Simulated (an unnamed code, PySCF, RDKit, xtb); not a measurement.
# C4H8: a search for the lowest isomer, part 2 of 2

Only the formula C4H8 is given. Aim: find the structure of lowest free energy at 298.15 K, then its properties.

xtb, the unnamed code and PySCF; isolated molecules.

## Step 12: Free energies and the winner

Energies in kcal/mol from c976a; G adds the thermal terms to the CCSD(T)/def2-SVP + MP2/def2-TZVPP - MP2/def2-SVP energy. The columns left of the relaxed level are at the tight-binding geometries.

```
label   SMILES     spin  GFN2-xTB  HF/STO-3G  r2SCAN-D4/def2-SVP  r2SCAN-D4/def2-SVP, relaxed  HF/def2-SVP  MP2/def2-SVP  CCSD(T)/def2-SVP + MP2/def2-TZVPP - MP2/def2-SVP    G  share at equilibrium     T1
c976a  C=C(C)C  singlet       0.0        0.0                 0.0                          0.0          0.0           0.0                                               0.0  0.0                89.3 %  0.009
c996a  C/C=C/C  singlet       0.7       -0.2                 0.7                          0.7          0.3           1.0                                               1.4  1.4                 8.9 %  0.009
c401a  C/C=C\C  singlet       2.2        1.4                 1.6                          1.6          1.8           2.4                                               2.5  2.3                 1.7 %  0.009
c222b    C=CCC  singlet       5.4        4.3                 4.0                          4.0          3.5           4.1                                               3.7  4.0                 0.1 %  0.009
```

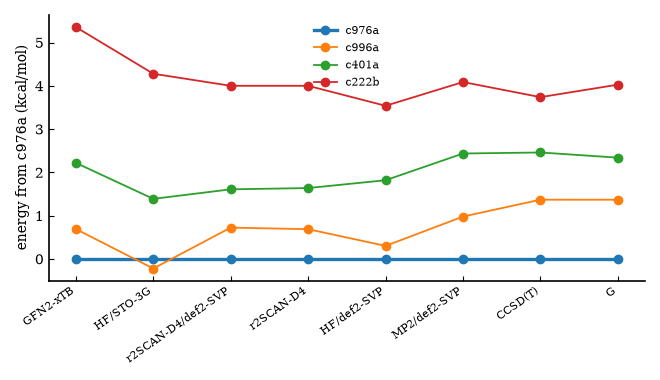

The finalists at each level, measured from c976a.

Lowest found: c976a, `C=C(C)C`, a singlet of point group C2v. Bond lengths: C1–C2 1.342 Å, C2–C3 1.503 Å, C2–C4 1.503 Å, C1–H5 1.095 Å, C1–H6 1.095 Å, C3–H7 1.104 Å, C3–H8 1.100 Å, C3–H9 1.104 Å, C4–H10 1.104 Å, C4–H11 1.100 Å, C4–H12 1.104 Å. Some angles: C1–C2–C3 122.2°, C1–C2–C4 122.2°, C3–C2–C4 115.6°, C2–C1–H5 121.3°, C2–C1–H6 121.3°, C2–C3–H7 110.9°, C2–C3–H8 112.1°, C2–C3–H9 110.9°, C2–C4–H10 110.8°, C2–C4–H11 112.1°.

```xyz
12

C     0.3357    0.5374   -2.6456
C     0.0410   -0.0506   -1.4754
C     0.4520    0.5396   -0.1562
C    -0.7219   -1.3427   -1.3978
H     0.8925    1.4792   -2.6855
H     0.0295    0.0944   -3.5987
H    -0.4301    0.7349    0.4791
H     1.0045    1.4822   -0.2793
H     1.0886   -0.1645    0.4083
H    -1.6493   -1.2171   -0.8113
H    -0.9917   -1.7238   -2.3932
H    -0.1310   -2.1176   -0.8780
```

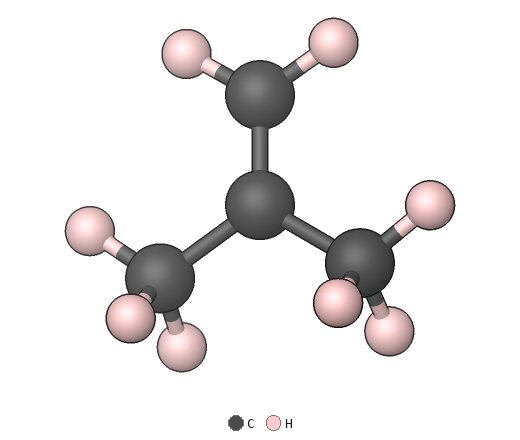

The lowest structure found, seen from a chosen angle (carbon dark grey, hydrogen pink).

## Step 13: Density, orbitals and dipole (PBE0/def2-TZVPD)

Contents of input.yaml:

```yaml
crystal:
  periodic: [false, false, false]
  atoms:
    - {symbol: C, position_ang: [0.335749, 0.537410, -2.645601]}
    - {symbol: C, position_ang: [0.040973, -0.050610, -1.475396]}
    - {symbol: C, position_ang: [0.451960, 0.539643, -0.156224]}
    - {symbol: C, position_ang: [-0.721878, -1.342724, -1.397799]}
    - {symbol: H, position_ang: [0.892458, 1.479161, -2.685488]}
    - {symbol: H, position_ang: [0.029495, 0.094425, -3.598692]}
    - {symbol: H, position_ang: [-0.430149, 0.734923, 0.479085]}
    - {symbol: H, position_ang: [1.004483, 1.482248, -0.279330]}
    - {symbol: H, position_ang: [1.088645, -0.164532, 0.408278]}
    - {symbol: H, position_ang: [-1.649301, -1.217075, -0.811289]}
    - {symbol: H, position_ang: [-0.991728, -1.723840, -2.393226]}
    - {symbol: H, position_ang: [-0.130979, -2.117647, -0.877991]}
basis:
  gaussian:
    orbitals: def2-TZVPD
magnetization:
  spin_polarized: false
hamiltonian:
  xc: {name: PBE0}
output:
  forces: true
  orbitals: {seedname: orbitals}
```

The run is started by

```bash
$ dft run input.yaml --threads 2 --pin off --max-ram 4350MiB --events-out events.jsonl --progress --plain --runs-dir runs
```

Log (excerpt; [...] marks lines left out):

```text
Warning: RAYON_NUM_THREADS=2 ignored (pool sized by the plan → 2); use --threads N
Functional definition: PBE0
  name "PBE0"
[...]
1104 factors; their error is unknown
[...]
mean field -4274.36807114 eV, -157.0801293437 hartree, gradient 1.3e-5 eV, S^2 0.000000; 0 other end points of the search recorded, 0 dependent functions left out
[...]
reference -4274.36810729 eV, -157.0801306720 hartree; 16, 16 occupied and 204, 204 virtual orbitals, 1104 factors
[...]
Atom 7 at     1.004483     1.482248    -0.279330 Å, force    -0.150417    -0.254997     0.013851 eV/Å
Atom 8 at     1.088645    -0.164532     0.408278 Å, force    -0.162569     0.180159    -0.166978 eV/Å
Atom 9 at    -1.649301    -1.217075    -0.811289 Å, force     0.245545    -0.015056    -0.161708 eV/Å
Atom 10 at    -0.991728    -1.723840    -2.393226 Å, force     0.081153     0.117878     0.259582 eV/Å
Atom 11 at    -0.130979    -2.117647    -0.877991 Å, force    -0.140620     0.214121    -0.145182 eV/Å
Dipole moment:    -0.026781    -0.053488     0.106415 e Å
```

Run time: 3.9 s. Hardware: 2 threads of Intel Xeon Platinum 8488C (Sapphire Rapids), shared host.

## Step 14: Frequencies after a tight-binding relaxation (GFN2-xTB)

Contents of start.xyz:

```xyz
12
c976a
C      0.335749     0.537410    -2.645601
C      0.040973    -0.050610    -1.475396
C      0.451960     0.539643    -0.156224
C     -0.721878    -1.342724    -1.397799
H      0.892458     1.479161    -2.685488
H      0.029495     0.094425    -3.598692
H     -0.430149     0.734923     0.479085
H      1.004483     1.482248    -0.279330
H      1.088645    -0.164532     0.408278
H     -1.649301    -1.217075    -0.811289
H     -0.991728    -1.723840    -2.393226
H     -0.130979    -2.117647    -0.877991
```

The run is started by

```bash
$ xtb start.xyz --gfn 2 --ohess tight
```

Log (excerpt; [...] marks lines left out):

```text
[...]
         ::                     SUMMARY                     ::
         :::::::::::::::::::::::::::::::::::::::::::::::::::::
         :: total energy             -12.613496720811 Eh    ::
         :: gradient norm              0.000093429975 Eh/a0 ::
         :: HOMO-LUMO gap              5.337400851777 eV    ::
         ::.................................................::
         :: SCC energy               -12.837919636933 Eh    ::
         :: -> isotropic ES            0.003484342791 Eh    ::
         :: -> anisotropic ES          0.004058904970 Eh    ::
         :: -> anisotropic XC          0.009635215889 Eh    ::
         :: -> dispersion             -0.005423751443 Eh    ::
         :: repulsion energy           0.224422916122 Eh    ::
         :: add. restraining           0.000000000000 Eh    ::
         :: total charge              -0.000000000000 e     ::
         :::::::::::::::::::::::::::::::::::::::::::::::::::::
[...]
          | TOTAL ENERGY              -12.613496720811 Eh   |
          | TOTAL ENTHALPY            -12.500884736518 Eh   |
          | TOTAL FREE ENERGY         -12.534484654292 Eh   |
          | GRADIENT NORM               0.000093425389 Eh/α |
[...]
```

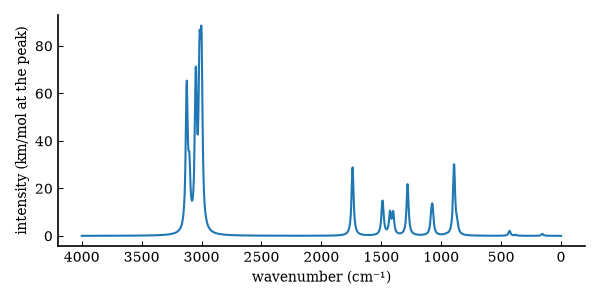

Harmonic infrared spectrum, unscaled, lines broadened by 10 cm⁻¹.

## Step 15: Electronic excitations (TD-B3LYP/def2-SVPD)

An in-house driver calls PySCF's response routines at TD-B3LYP/def2-SVPD; it has no typed input.

Log:

```text
coarse grid: 9304 points
cycle   1  E = -157.0477853079  dE =  1.108e-01  |g| = 3.883e-01  |ddm| = 5.641e+00
cycle   2  E = -157.0349361994  dE =  1.285e-02  |g| = 4.463e-01  |ddm| = 1.223e+00
cycle   3  E = -157.0915229627  dE = -5.659e-02  |g| = 1.735e-02  |ddm| = 6.285e-01
cycle   4  E = -157.0915421157  dE = -1.915e-05  |g| = 1.590e-02  |ddm| = 5.790e-02
cycle   5  E = -157.0916060571  dE = -6.394e-05  |g| = 4.825e-03  |ddm| = 2.675e-02
cycle   6  E = -157.0916115234  dE = -5.466e-06  |g| = 1.538e-03  |ddm| = 1.009e-02
final grid: 87808 points
cycle   7  E = -157.1240843432  dE = -2.578e-05  |g| = 5.683e-03  |ddm| = 1.228e-01
cycle   8  E = -157.1240740630  dE =  1.028e-05  |g| = 8.386e-03  |ddm| = 2.130e-02
cycle   9  E = -157.1240928887  dE = -1.883e-05  |g| = 1.411e-03  |ddm| = 1.253e-02
cycle  10  E = -157.1240934123  dE = -5.236e-07  |g| = 7.883e-05  |ddm| = 1.824e-03
cycle  11  E = -157.1240934139  dE = -1.606e-09  |g| = 3.513e-05  |ddm| = 3.112e-04
cycle  12  E = -157.1240934142  dE = -3.138e-10  |g| = 1.025e-05  |ddm| = 9.288e-05
converged SCF energy = -157.1240934142

Static polarisability (au): isotropic 52.792, principal 41.169 52.982 64.226

Singlet excitations
state   eV       nm        f      main configurations
  1   6.3266    196.0   0.00064   H->L+1 0.99
  2   7.0689    175.4   0.41822   H->L 0.95
  3   7.3941    167.7   0.03697   H->L+3 0.99
  4   7.3987    167.6   0.00000   H->L+2 0.99
  5   8.0716    153.6   0.00000   H->L+5 0.52, H-1->L 0.46
  6   8.1842    151.5   0.01881   H->L+4 0.98
  7   8.1986    151.2   0.00000   H-1->L 0.53, H->L+5 0.46
  8   8.7238    142.1   0.00898   H->L+7 0.84, H-2->L 0.13

Triplet excitations (Tamm-Dancoff, eV): 4.3083 6.2245 7.2980
```

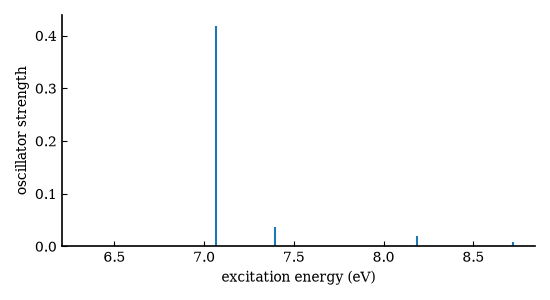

Vertical excitations as sticks.

The roots found:

```
excited state  energy (eV)  strength
            1        6.327    0.0006
            2        7.069    0.4182
            3        7.394    0.0370
            4        7.399    0.0000
            5        8.072    0.0000
            6        8.184    0.0188
            7        8.199    0.0000
            8        8.724    0.0090
```

## Step 16: NMR shieldings (GIAO PBE0/pcSseg-1)

An in-house driver calls PySCF's response routines at GIAO PBE0/pcSseg-1; it has no typed input.

Log:

```text
coarse grid: 9304 points
cycle   1  E = -156.9430890876  dE =  1.657e-01  |g| = 3.573e-01  |ddm| = 2.855e+00
cycle   2  E = -156.9412486074  dE =  1.840e-03  |g| = 3.747e-01  |ddm| = 6.613e-01
cycle   3  E = -156.9792103875  dE = -3.796e-02  |g| = 1.591e-02  |ddm| = 3.460e-01
cycle   4  E = -156.9791918561  dE =  1.853e-05  |g| = 1.842e-02  |ddm| = 2.915e-02
cycle   5  E = -156.9792790389  dE = -8.718e-05  |g| = 3.176e-03  |ddm| = 1.647e-02
cycle   6  E = -156.9792812863  dE = -2.247e-06  |g| = 8.829e-04  |ddm| = 3.248e-03
final grid: 87808 points
cycle   7  E = -157.0038249868  dE = -1.998e-05  |g| = 6.977e-03  |ddm| = 1.984e-02
cycle   8  E = -157.0038207039  dE =  4.283e-06  |g| = 8.084e-03  |ddm| = 1.337e-02
cycle   9  E = -157.0038379709  dE = -1.727e-05  |g| = 1.221e-03  |ddm| = 7.486e-03
cycle  10  E = -157.0038383448  dE = -3.739e-07  |g| = 1.068e-04  |ddm| = 9.884e-04
cycle  11  E = -157.0038383477  dE = -2.882e-09  |g| = 2.926e-05  |ddm| = 1.354e-04
cycle  12  E = -157.0038383479  dE = -1.933e-10  |g| = 1.031e-05  |ddm| = 4.175e-05
converged SCF energy = -157.0038383479

GIAO shielding tensors (ppm)
atom      isotropic    diamagn.    paramagn.     s11        s22        s33       span
  0 C       64.692     250.806    -186.114    -39.394     96.713    136.756    176.150
  1 C       33.038     259.079    -226.041    -93.298     30.880    161.533    254.830
  2 C      157.843     249.179     -91.335    142.614    145.610    185.306     42.693
  3 C      157.842     246.478     -88.636    142.612    145.609    185.305     42.694
  4 H       26.180      30.288      -4.108     23.217     25.011     30.313      7.096
  5 H       26.180      29.176      -2.996     23.217     25.010     30.313      7.096
  6 H       29.542      31.307      -1.765     26.206     27.840     34.580      8.373
  7 H       29.414      31.507      -2.093     25.739     28.180     34.323      8.584
  8 H       29.542      31.085      -1.543     26.207     27.837     34.581      8.374
  9 H       29.541      29.488       0.053     26.208     27.833     34.581      8.373
 10 H       29.414      28.965       0.449     25.739     28.180     34.323      8.584
 11 H       29.543      29.275       0.269     26.206     27.844     34.579      8.373
```

Isotropic shieldings (absolute, not shifts):

```
atoms  shielding (ppm)
   C1             64.7
   C2             33.0
   C3            157.8
   C4            157.8
   H5            26.18
   H6            26.18
   H7            29.54
   H8            29.41
   H9            29.54
  H10            29.54
  H11            29.41
  H12            29.54
```

## Step 17: The cation at the same geometry (PBE0/def2-TZVPD)

input.yaml: that of step 13 with these lines changed.

```diff
@@ -1 +1,3 @@
+basis:
+  gaussian: {orbitals: def2-TZVPD}
 crystal:
@@ -15,11 +17,4 @@
     - {symbol: H, position_ang: [-0.130979, -2.117647, -0.877991]}
-basis:
-  gaussian:
-    orbitals: def2-TZVPD
-magnetization:
-  spin_polarized: false
-hamiltonian:
-  xc: {name: PBE0}
-output:
-  forces: true
-  orbitals: {seedname: orbitals}
+hamiltonian: {xc: {name: PBE0}}
+total_charge: 1
+magnetization: {spin_polarized: true, initial_magnetization: 1}
```

The run is started by

```bash
$ dft run input.yaml --threads 2 --pin off --max-ram 4350MiB --events-out events.jsonl --progress --plain --runs-dir runs
```

Log (excerpt; [...] marks lines left out):

```text
Warning: RAYON_NUM_THREADS=2 ignored (pool sized by the plan → 2); use --threads N
Functional definition: PBE0
  name "PBE0"
[...]
1104 factors; their error is unknown
[...]
mean field -4265.22686674 eV, -156.7441962782 hartree, gradient 1.3e-5 eV, S^2 0.752819; 0 other end points of the search recorded, 0 dependent functions left out
reference -4265.22689688 eV, -156.7441973857 hartree; 16, 15 occupied and 204, 205 virtual orbitals, 1104 factors
Total energy: -4265.22689688 eV, -156.7441973857 hartree
```

Wall time 4.2 s (2 threads of Intel Xeon Platinum 8488C (Sapphire Rapids), shared host); peak memory 0.55 GiB.

Difference from the parent: 9.14 eV.

## Step 18: The anion at the same geometry (PBE0/def2-TZVPD)

input.yaml: that of step 17 with these lines changed.

```diff
@@ -1,3 +1 @@
-basis:
-  gaussian: {orbitals: def2-TZVPD}
 crystal:
@@ -17,4 +15,12 @@
     - {symbol: H, position_ang: [-0.130979, -2.117647, -0.877991]}
-hamiltonian: {xc: {name: PBE0}}
-total_charge: 1
-magnetization: {spin_polarized: true, initial_magnetization: 1}
+basis:
+  gaussian:
+    orbitals: def2-TZVPD
+magnetization:
+  spin_polarized: true
+  initial_magnetization: 1
+total_charge: -1
+hamiltonian:
+  xc: {name: PBE0}
+scf:
+  lower_state_search: off
```

The run is started by

```bash
$ dft run input.yaml --threads 2 --pin off --max-ram 4350MiB --events-out events.jsonl --progress --plain --runs-dir runs
```

Log (excerpt; [...] marks lines left out):

```text
Warning: RAYON_NUM_THREADS=2 ignored (pool sized by the plan → 2); use --threads N
Functional definition: PBE0
  name "PBE0"
[...]
1104 factors; their error is unknown
[...]
a density is far from that of the atoms, so the factors are made again for it
1612 factors; integrals over basis functions are off by at most 8.2e-4 eV
mean field -4273.07474847 eV, -157.0326006123 hartree, gradient 1.6e-6 eV, S^2 0.750188; 0 other end points of the search recorded, 0 dependent functions left out
reference -4273.07478276 eV, -157.0326018725 hartree; 17, 16 occupied and 203, 204 virtual orbitals, 1612 factors
Total energy: -4273.07478276 eV, -157.0326018725 hartree
Checks for a lower state left out: stability, starts, cluster_reference, orbital_swaps, neighbouring_geometries, increment
```

Wall time 9.3 s (2 threads of Intel Xeon Platinum 8488C (Sapphire Rapids), shared host); peak memory 0.64 GiB.

Parent less the species with the added electron: -1.29 eV. The extra electron isn't bound at this geometry, so the number measures the basis, not the molecule.

## Step 19: The triplet at the same geometry (PBE0/def2-TZVPD)

Contents of input.yaml:

```yaml
crystal:
  periodic: [false, false, false]
  atoms:
    - symbol: C
      position_ang: [0.335749, 0.537410, -2.645601]
    - symbol: C
      position_ang: [0.040973, -0.050610, -1.475396]
    - symbol: C
      position_ang: [0.451960, 0.539643, -0.156224]
    - symbol: C
      position_ang: [-0.721878, -1.342724, -1.397799]
    - symbol: H
      position_ang: [0.892458, 1.479161, -2.685488]
    - symbol: H
      position_ang: [0.029495, 0.094425, -3.598692]
    - symbol: H
      position_ang: [-0.430149, 0.734923, 0.479085]
    - symbol: H
      position_ang: [1.004483, 1.482248, -0.279330]
    - symbol: H
      position_ang: [1.088645, -0.164532, 0.408278]
    - symbol: H
      position_ang: [-1.649301, -1.217075, -0.811289]
    - symbol: H
      position_ang: [-0.991728, -1.723840, -2.393226]
    - symbol: H
      position_ang: [-0.130979, -2.117647, -0.877991]
basis:
  gaussian: {orbitals: def2-TZVPD}
magnetization: {spin_polarized: true, initial_magnetization: 2}
hamiltonian: {xc: {name: PBE0}}
```

The run is started by

```bash
$ dft run input.yaml --threads 2 --pin off --max-ram 4350MiB --events-out events.jsonl --progress --plain --runs-dir runs
```

Log (excerpt; [...] marks lines left out):

```text
Warning: RAYON_NUM_THREADS=2 ignored (pool sized by the plan → 2); use --threads N
Functional definition: PBE0
  name "PBE0"
[...]
1104 factors; their error is unknown
[...]
mean field -4270.22842776 eV, -156.9280002556 hartree, gradient 8.9e-5 eV, S^2 2.009013; 0 other end points of the search recorded, 0 dependent functions left out
reference -4270.22846407 eV, -156.9280015899 hartree; 17, 15 occupied and 203, 205 virtual orbitals, 1104 factors
Total energy: -4270.22846407 eV, -156.9280015899 hartree
```

It took 4.5 s on 2 threads of Intel Xeon Platinum 8488C (Sapphire Rapids), shared host; peak memory 0.55 GiB.

It lies 4.14 eV above the singlet.

## Step 20: Results

This closing draws on all 2 parts.

| quantity | value |
| --- | --- |
| lowest structure found | C=C(C)C, singlet, C2v |
| next finalist | C/C=C/C, singlet, 1.4 kcal/mol higher in G |
| share at equilibrium, among the finalists | 89.3 % |
| funnel | 13 starts, 13 minima at GFN2-xTB, 9 screening runs, 6 relaxed, 4 ranked |
| harmonic wavenumbers, lowest and highest (r2SCAN-D4/def2-SVP) | 169 and 3234 cm⁻¹ |
| rotational constants, same geometry | 0.3026, 0.2801, 0.1538 cm⁻¹ |
| dipole moment (PBE0/def2-TZVPD) | 0.59 D |
| HOMO energy (PBE0/def2-TZVPD) | -7.01 eV |
| LUMO energy (PBE0/def2-TZVPD) | 0.34 eV |
| HOMO–LUMO gap (PBE0/def2-TZVPD) | 7.35 eV |
| lowest excitation (TD-B3LYP/def2-SVPD) | 6.33 eV (f = 0.001) |
| strongest of the states computed, same level | 7.07 eV (f = 0.418) |
| lowest triplet excitation, same level, Tamm-Dancoff | 4.31 eV |
| vertical ionisation energy | 9.14 eV |
| vertical electron affinity | -1.29 eV (unbound: the value depends on the basis) |
| vertical triplet less singlet | +4.14 eV |

**Reading.** The lowest structure found is `C=C(C)C`. Its margin of 1.4 kcal/mol is inside the likely error of CCSD(T)/def2-SVP + MP2/def2-TZVPP - MP2/def2-SVP with harmonic terms (about 1.5 kcal/mol), so the order of the first two is not settled. r2SCAN-D4/def2-SVP, r2SCAN-D4/def2-SVP, relaxed, HF/def2-SVP and MP2/def2-SVP already put its bonding pattern lowest among the structures in one piece; GFN2-xTB and HF/STO-3G favour the singlet C1CCC1 (c705a, not a finalist). A measured dipole moment is 0.503 D (NIST CCCBDB Release 22 (SRD 101), experimental dipoles). The calculated dipole moment of 0.59 D is off by +0.08 D. Measured ionisation energy: 9.23 eV (a printed reference work, data compilation); the calculated vertical ionisation energy, 9.14 eV, differs by -0.09 eV. Unless marked vertical, the measured value is likely adiabatic, which lies below the vertical one, so the like-for-like miss differs. Measured bands beside the harmonic value that lies nearest after scaling by 0.96 (printed unscaled): 889.7 cm⁻¹ (quoted in “Millimetre and submillimetre spectroscopy of isobutene and its detection in the molecular cloud G+0.693”, 2023, arxiv:2309.17236), calculated 947 cm⁻¹; 1661.1 cm⁻¹ (quoted in “Millimetre and submillimetre spectroscopy of isobutene and its detection in the molecular cloud G+0.693”, 2023, arxiv:2309.17236), calculated 1722 cm⁻¹; 3086 cm⁻¹ (quoted in “Millimetre and submillimetre spectroscopy of isobutene and its detection in the molecular cloud G+0.693”, 2023, arxiv:2309.17236), calculated 3234 cm⁻¹. The calculated values lie +3.7 to +6.4 % away; anharmonicity is left out, and bands are matched by nearness alone, so a match can be wrong and a large miss can look smaller than it is. Measured heats of formation are -17.6 kJ/mol (298.15 K; Active Thermochemical Tables 1.112) for c976a and -11.18 kJ/mol (298.15 K; Active Thermochemical Tables 1.112) for c996a: a difference of +6.4 kJ/mol, against +6.3 calculated. Lowest found is not proven lowest: the search is finite, and each finalist counts with one conformer. Patterns outside the rules of the enumeration were met only by chance.
